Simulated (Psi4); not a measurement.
# doublet [SF2]+ at 6 levels

Wanted: a comparison of 6 runs (UHF/3-21G, UB3LYP/6-31G*, U-wB97X-V/def2-TZVP, UDSD-PBEP86/def2-TZVP, UTPSSh/def2-TZVP, UMP3/def2-TZVP) of doublet [SF2]+. 

The calculation is run with Psi4 1.11.

**What is known from experiment.**

Sulfur difluoride (SF$_2$), free molecule

Sulfur difluoride is a bent triatomic molecule with a singlet ground state, $\tilde{X}\,^1A_1$ [5]. The data below refer to the gas, except for one set of vibrational frequencies measured in a matrix.

Microwave spectroscopy gives an S–F bond length of $1.5921$ Å and an F–S–F angle of $98.20^\circ$, as compiled in a reference work [2]. A second compilation lists $158.8$ pm and $98^\circ$ [1]. The two lengths differ by about $0.4$ pm, while the angles agree to the nearest degree.

The electric dipole moment is tabulated as $3.50 \times 10^{-30}$ C m [3] and as $1.05$ D [4], which are the same value to the precision quoted.

For the vibrational fundamentals of the ground state, a compilation of gas-phase spectroscopy gives $840$ cm$^{-1}$ for the symmetric stretch $\nu_1$, $357$ cm$^{-1}$ for the bend $\nu_2$ and $809$ cm$^{-1}$ for the antisymmetric stretch $\nu_3$ [7]. Later high-resolution work on the gas places $\nu_3$ a few wavenumbers higher. Compiled values for the matrix-isolated molecule are $825.4$, $357.5$ and $799.2$ cm$^{-1}$ in the same order [6]. The matrix values of the two stretches are thus lower by about $15$ and $10$ cm$^{-1}$, whereas the bend is almost unchanged. Anharmonicity puts the observed stretching fundamentals below the corresponding harmonic frequencies, by roughly $10$ cm$^{-1}$.

Three $5p$ Rydberg states have been observed by mass-selective (3+1) resonance-enhanced multiphoton ionization of $^{32}$SF$_2$, made by a pulsed discharge through SF$_6$ and argon in a molecular beam [5]. Their 0–0 band origins, given as three-photon energies above the vibrationless level of the ground state, are $71837$ cm$^{-1}$ for $\tilde{K}(5p_1)$, $72134$ cm$^{-1}$ for $\tilde{L}(5p_2)$ and $72336$ cm$^{-1}$ for $\tilde{M}(5p_3)$ [5]. These are energies between vibrational levels, and neither vertical excitation energies nor maxima of one-photon absorption. The symmetric S–F stretch, read from the band intervals of each progression, is $915$ cm$^{-1}$ in $\tilde{K}$, $912$ cm$^{-1}$ in $\tilde{L}$ and $926$ cm$^{-1}$ in $\tilde{M}$ [5]. These three frequencies describe the excited states and are to be compared with calculations on those states, not on the ground state.

Sources

[1] a printed reference work, on bonding and geometry of period 3 fluorides
[2] a printed reference work, on gas-phase molecular structures of inorganic molecules
[3] a printed reference work, on dipole and quadrupole moments of gas molecules
[4] a printed reference work, on electric dipole moments of small molecules
[5] "Observation of the 5p Rydberg states of sulfur difluoride radical by resonance-enhanced multiphoton ionization spectroscopy" (2008, arXiv:0808.1200)
[6] a printed reference work, on vibrational frequencies of triatomic metal halide molecules
[7] a printed reference work, on vibrational frequencies of triatomic metal halides

This is context; the session makes no direct comparison.

### 1 The system as given

[SF2]+: 3 atoms, total charge +1, spin state doublet. As SMILES of the parent species, `FSF`. The coordinates come from a PBE0-D4/def2-TZVP relaxation. That shape belongs to the parent species and isn't relaxed for this state.

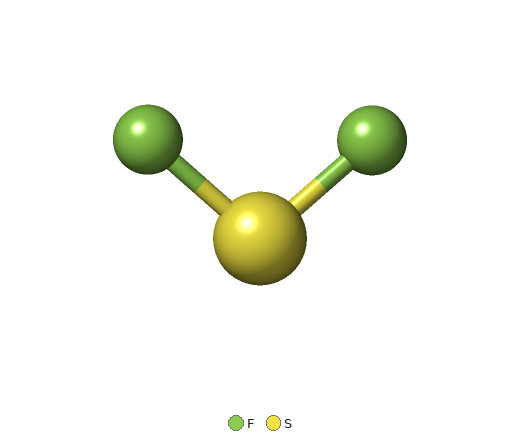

The structure, seen from a chosen angle (fluorine green, sulfur yellow).

### 2 A single-point energy at UHF/3-21G (run 1)

f2s.xyz

```xyz
3
F2S
F      0.440140     1.116450     0.365400
S     -0.601990     0.126530    -0.315250
F      0.161840    -1.242970    -0.050150
```

job.py

```python
import psi4

psi4.set_memory(2200000000)
psi4.set_num_threads(1)
psi4.set_output_file('run.log', False)

with open('f2s.xyz') as f:
    atoms = ''.join(f.readlines()[2:])
mol = psi4.geometry('1 2\n' + atoms + 'symmetry c1')

options = {'basis': '3-21G', 'reference': 'uhf', 'puream': True, 'e_convergence': 1e-09, 'd_convergence': 1e-08, 'scf_type': 'pk', 'maxiter': 100}
psi4.set_options(options)

E = psi4.energy("hf")
print('E =', round(E, 9))
for k, v in sorted(psi4.core.scalar_variables().items()):
    print(f'{k:45s} {v:18.10f}')
```

Launch:

```bash
$ python job.py
```

run.log:

```text
[...]
  Running in c1 symmetry.
[...]
  Nuclear repulsion =  113.601141047721853
[...]
  Multiplicity = 2
[...]
  Nalpha       = 17
  Nbeta        = 16
[...]
    Number of basis functions: 31
[...]
   @UHF iter   1:  -592.80155866031862    1.51454e-02   1.23388e-02 ADIIS/DIIS
[...]
   @UHF iter  15:  -592.90732812302531   -1.13687e-12   7.30795e-09 DIIS
[...]
   @S^2 Observed:                7.574715302E-01
[...]
  @UHF Final Energy:  -592.90732812302531
   => Energetics <=
    Nuclear Repulsion Energy =            113.6011410477218533
    One-Electron Energy =               -1037.9518369178742887
    Two-Electron Energy =                 331.4433677471271835
    Total Energy =                       -592.9073281230253087
  UHF NO Occupations:
  HONO-2 :   15  A 1.9987807
  HONO-1 :   16  A 1.9981563
[...]
 Multipole Moments:
 ------------------------------------------------------------------------------------
     Multipole            Electronic (a.u.)      Nuclear  (a.u.)        Total (a.u.)
 ------------------------------------------------------------------------------------
 L = 1.  Multiply by 2.5417464519 to convert [e a0] to [Debye]
 Dipole X            :         -0.4598563           -0.8932284           -1.3530847
 Dipole Y            :          0.0860448            0.1671378            0.2531826
 Dipole Z            :          0.0000000            0.0000000            0.0000000
 Magnitude           :                                                    1.3765681
[...]
```

The script printed:

```text
E = -592.907328123
CURRENT ENERGY                                   -592.9073281230
CURRENT REFERENCE ENERGY                         -592.9073281230
DD SOLVATION ENERGY                                 0.0000000000
HF KINETIC ENERGY                                 591.7752278891
HF POTENTIAL ENERGY                             -1184.6825560122
HF TOTAL ENERGY                                  -592.9073281230
HF VIRIAL RATIO                                     2.0019130578
NUCLEAR REPULSION ENERGY                          113.6011410477
ONE-ELECTRON ENERGY                             -1037.9518369179
PCM POLARIZATION ENERGY                             0.0000000000
PE ENERGY                                           0.0000000000
SCF ITERATION ENERGY                             -592.9073281230
SCF ITERATIONS                                     15.0000000000
SCF TOTAL ENERGY                                 -592.9073281230
TWO-ELECTRON ENERGY                               331.4433677471
```

Run time: 3.6 s. Hardware: 1 thread of Intel Xeon at 2.50GHz (Skylake/Cascade Lake), shared host; peak memory 0.18 GiB.

### 3 Energy and gradient at UB3LYP/6-31G(d) (spherical functions) (run 2)

f2s.py

```python
import psi4

psi4.set_memory(2200000000)
psi4.set_num_threads(1)
psi4.core.set_output_file('run.log', False)

molecule = psi4.geometry("""
1 2
F      0.440140     1.116450     0.365400
S     -0.601990     0.126530    -0.315250
F      0.161840    -1.242970    -0.050150
symmetry c1
no_reorient
no_com
""")

options = {'basis': '6-31G*', 'reference': 'uks', 'puream': True, 'e_convergence': 1e-09, 'd_convergence': 1e-08, 'scf_type': 'pk', 'dft_radial_points': 99, 'dft_spherical_points': 590, 'maxiter': 100}
psi4.set_options(options)

result, w = psi4.gradient('b3lyp', molecule=molecule, return_wfn=True)
psi4.oeprop(w, 'QUADRUPOLE', 'DIPOLE', 'LOWDIN_CHARGES')
print('gradient / Eh bohr^-1')
print(result.np.round(6))
print(f'energy = {w.energy():.10f} Eh')
```

Launch:

```bash
$ python f2s.py
```

run.log:

```text
[...]
  Running in c1 symmetry.
[...]
  Nuclear repulsion =  113.601141047721853
[...]
  Multiplicity = 2
[...]
  Nalpha       = 17
  Nbeta        = 16
[...]
    Number of basis functions: 46
[...]
   @UKS iter   1:  -597.35705420604245    2.65299e-01   8.63917e-03 ADIIS/DIIS
[...]
   @UKS iter  11:  -597.42589422032984   -3.63798e-12   6.72131e-09 DIIS
[...]
   @S^2 Observed:                7.530571821E-01
[...]
  @UKS Final Energy:  -597.42589422032984
   => Energetics <=
    Nuclear Repulsion Energy =            113.6011410477218533
    One-Electron Energy =               -1042.2168448591733068
    Two-Electron Energy =                 368.4728590143832889
    DFT Exchange-Correlation Energy =     -37.2830494232616942
    Empirical Dispersion Energy =           0.0000000000000000
    VV10 Nonlocal Energy =                  0.0000000000000000
    Total Energy =                       -597.4258942203298375
[...]
  -Total Gradient:
     Atom            X                  Y                   Z
    ------   -----------------  -----------------  -----------------
       1        0.023427751997     0.015869749954     0.014589042180
       2       -0.042026035475     0.008830915201    -0.022008552388
       3        0.018639650659    -0.024709354574     0.007441174062
[...]
```

The script printed:

```text
gradient / Eh bohr^-1
[[ 0.023428  0.01587   0.014589]
 [-0.042026  0.008831 -0.022009]
 [ 0.01864  -0.024709  0.007441]]
energy = -597.4258942203 Eh
```

Wall time 17 s (1 thread of Intel Xeon at 2.50GHz (Skylake/Cascade Lake), shared host); peak memory 0.41 GiB.

Runs 3 to 5 aren't shown in full; the table further down has their settings and results.

### 4 A single-point energy at UMP3/def2-TZVP (run 6)

calc.py

```python
import psi4

psi4.set_memory(2200000000)
psi4.set_num_threads(1)
psi4.set_output_file('f2s.out', False)

geom = psi4.geometry("""
1 2
F
S 1 1.590365
F 2 1.59036 1 98.62365
units angstrom
symmetry c1
no_reorient
no_com
""")

psi4.set_options({
    'basis': 'def2-TZVP',
    'reference': 'uhf',
    'puream': True,
    'e_convergence': 1e-09,
    'd_convergence': 1e-08,
    'scf_type': 'pk',
    'num_frozen_docc': 7,
    'maxiter': 100,
    'mp_type': 'conv',
})

energy_value = psi4.energy("mp3", molecule=geom)
print(f'total energy {energy_value:.8f} hartree = {energy_value * 27.211386:.5f} eV')
for k, v in sorted(psi4.core.scalar_variables().items()):
    print(f'{k:45s} {v:18.10f}')
```

Launch:

```bash
$ python calc.py
```

f2s.out:

```text
[...]
  Running in c1 symmetry.
[...]
  Nuclear repulsion =  113.601138216877061
[...]
  Multiplicity = 2
[...]
  Nalpha       = 17
  Nbeta        = 16
[...]
    Number of basis functions: 99
[...]
   @UHF iter   1:  -595.97288696343742    1.01613e-03   5.01679e-03 ADIIS/DIIS
[...]
   @UHF iter  15:  -596.09721792719358   -3.52429e-12   6.13742e-09 DIIS
[...]
   @S^2 Observed:                7.743177792E-01
[...]
  @UHF Final Energy:  -596.09721792719358
   => Energetics <=
    Nuclear Repulsion Energy =            113.6011382168770609
    One-Electron Energy =               -1042.0224016432448479
    Two-Electron Energy =                 332.3240454991741331
    Total Energy =                       -596.0972179271936966
  UHF NO Occupations:
  HONO-2 :   15  A 1.9993348
  HONO-1 :   16  A 1.9889681
[...]
 Multipole Moments:
 ------------------------------------------------------------------------------------
     Multipole            Electronic (a.u.)      Nuclear  (a.u.)        Total (a.u.)
 ------------------------------------------------------------------------------------
 L = 1.  Multiply by 2.5417464519 to convert [e a0] to [Debye]
 Dipole X            :         -0.2502107           -0.6890614           -0.9392721
 Dipole Y            :         -0.2151346           -0.5924411           -0.8075757
 Dipole Z            :         -0.0000000            0.0000000           -0.0000000
 Magnitude           :                                                    1.2387133
[...]
	SCS-MP2 Total Energy (a.u.)        :  -596.72837977472284
	SOS-MP2 Total Energy (a.u.)        :  -596.71959926582599
[...]
	SOS-PI-MP2 Total Energy (a.u.)     :  -596.76747475341313
[...]
	MP2 Total Energy (a.u.)            :  -596.74594079251654
[...]
	SCS-MP3 Total Energy (a.u.)        :  -596.72782863593250
[...]
	MP3 Total Energy (a.u.)            :  -596.74373623735517
[...]
```

Run time: 56 s. Hardware: 1 thread of Intel Xeon at 2.50GHz (Skylake/Cascade Lake), shared host; peak memory 0.95 GiB.

### 5 The series

| run | level | task | integration grid | energy (Eh) | HOMO energy (eV) | LUMO energy (eV) | ⟨S²⟩ | wall time |
| --- | --- | --- | --- | --- | --- | --- | --- | --- |
| 1 | UHF/3-21G | energy | – | -592.907328 | -22.18 | -9.29 | 0.757 | 3.6 s |
| 2 | UB3LYP/6-31G* (spherical functions) | gradient | 99 radial × 590 angular | -597.425894 | -16.86 | -13.30 | 0.753 | 17 s |
| 3 | U-wB97X-V/def2-TZVP | energy | 99 radial × 590 angular | -597.424897 | -19.77 | -10.74 | 0.755 | 73 s |
| 4 | UDSD-PBEP86/def2-TZVP (density fitting for correlation) | energy | 99 radial × 590 angular | -597.000444 | -20.40 | -10.36 | 0.765 | 26 s |
| 5 | UTPSSh/def2-TZVP | gradient | 99 radial × 590 angular | -597.570877 | -16.51 | -13.55 | 0.756 | 80 s |
| 6 | UMP3/def2-TZVP | energy | – | -596.743736 | -22.08 | -8.49 | 0.774 | 56 s |

### 6 Summary of results

```
                                                         quantity          value
                                              run 6: total energy  -596.74374 Eh
run 6: HOMO energy (Hartree–Fock orbitals) (highest over α and β)      -22.08 eV
 run 6: LUMO energy (Hartree–Fock orbitals) (lowest over α and β)       -8.49 eV
               run 6: correlation energy (7 core orbitals frozen)     -646.5 mEh
                         run 6: ⟨S²⟩ of the reference determinant          0.774
```

What this shows: Totals of different functionals can't be ranked against each other. All runs together took 4.3 min, the longest 80 s.
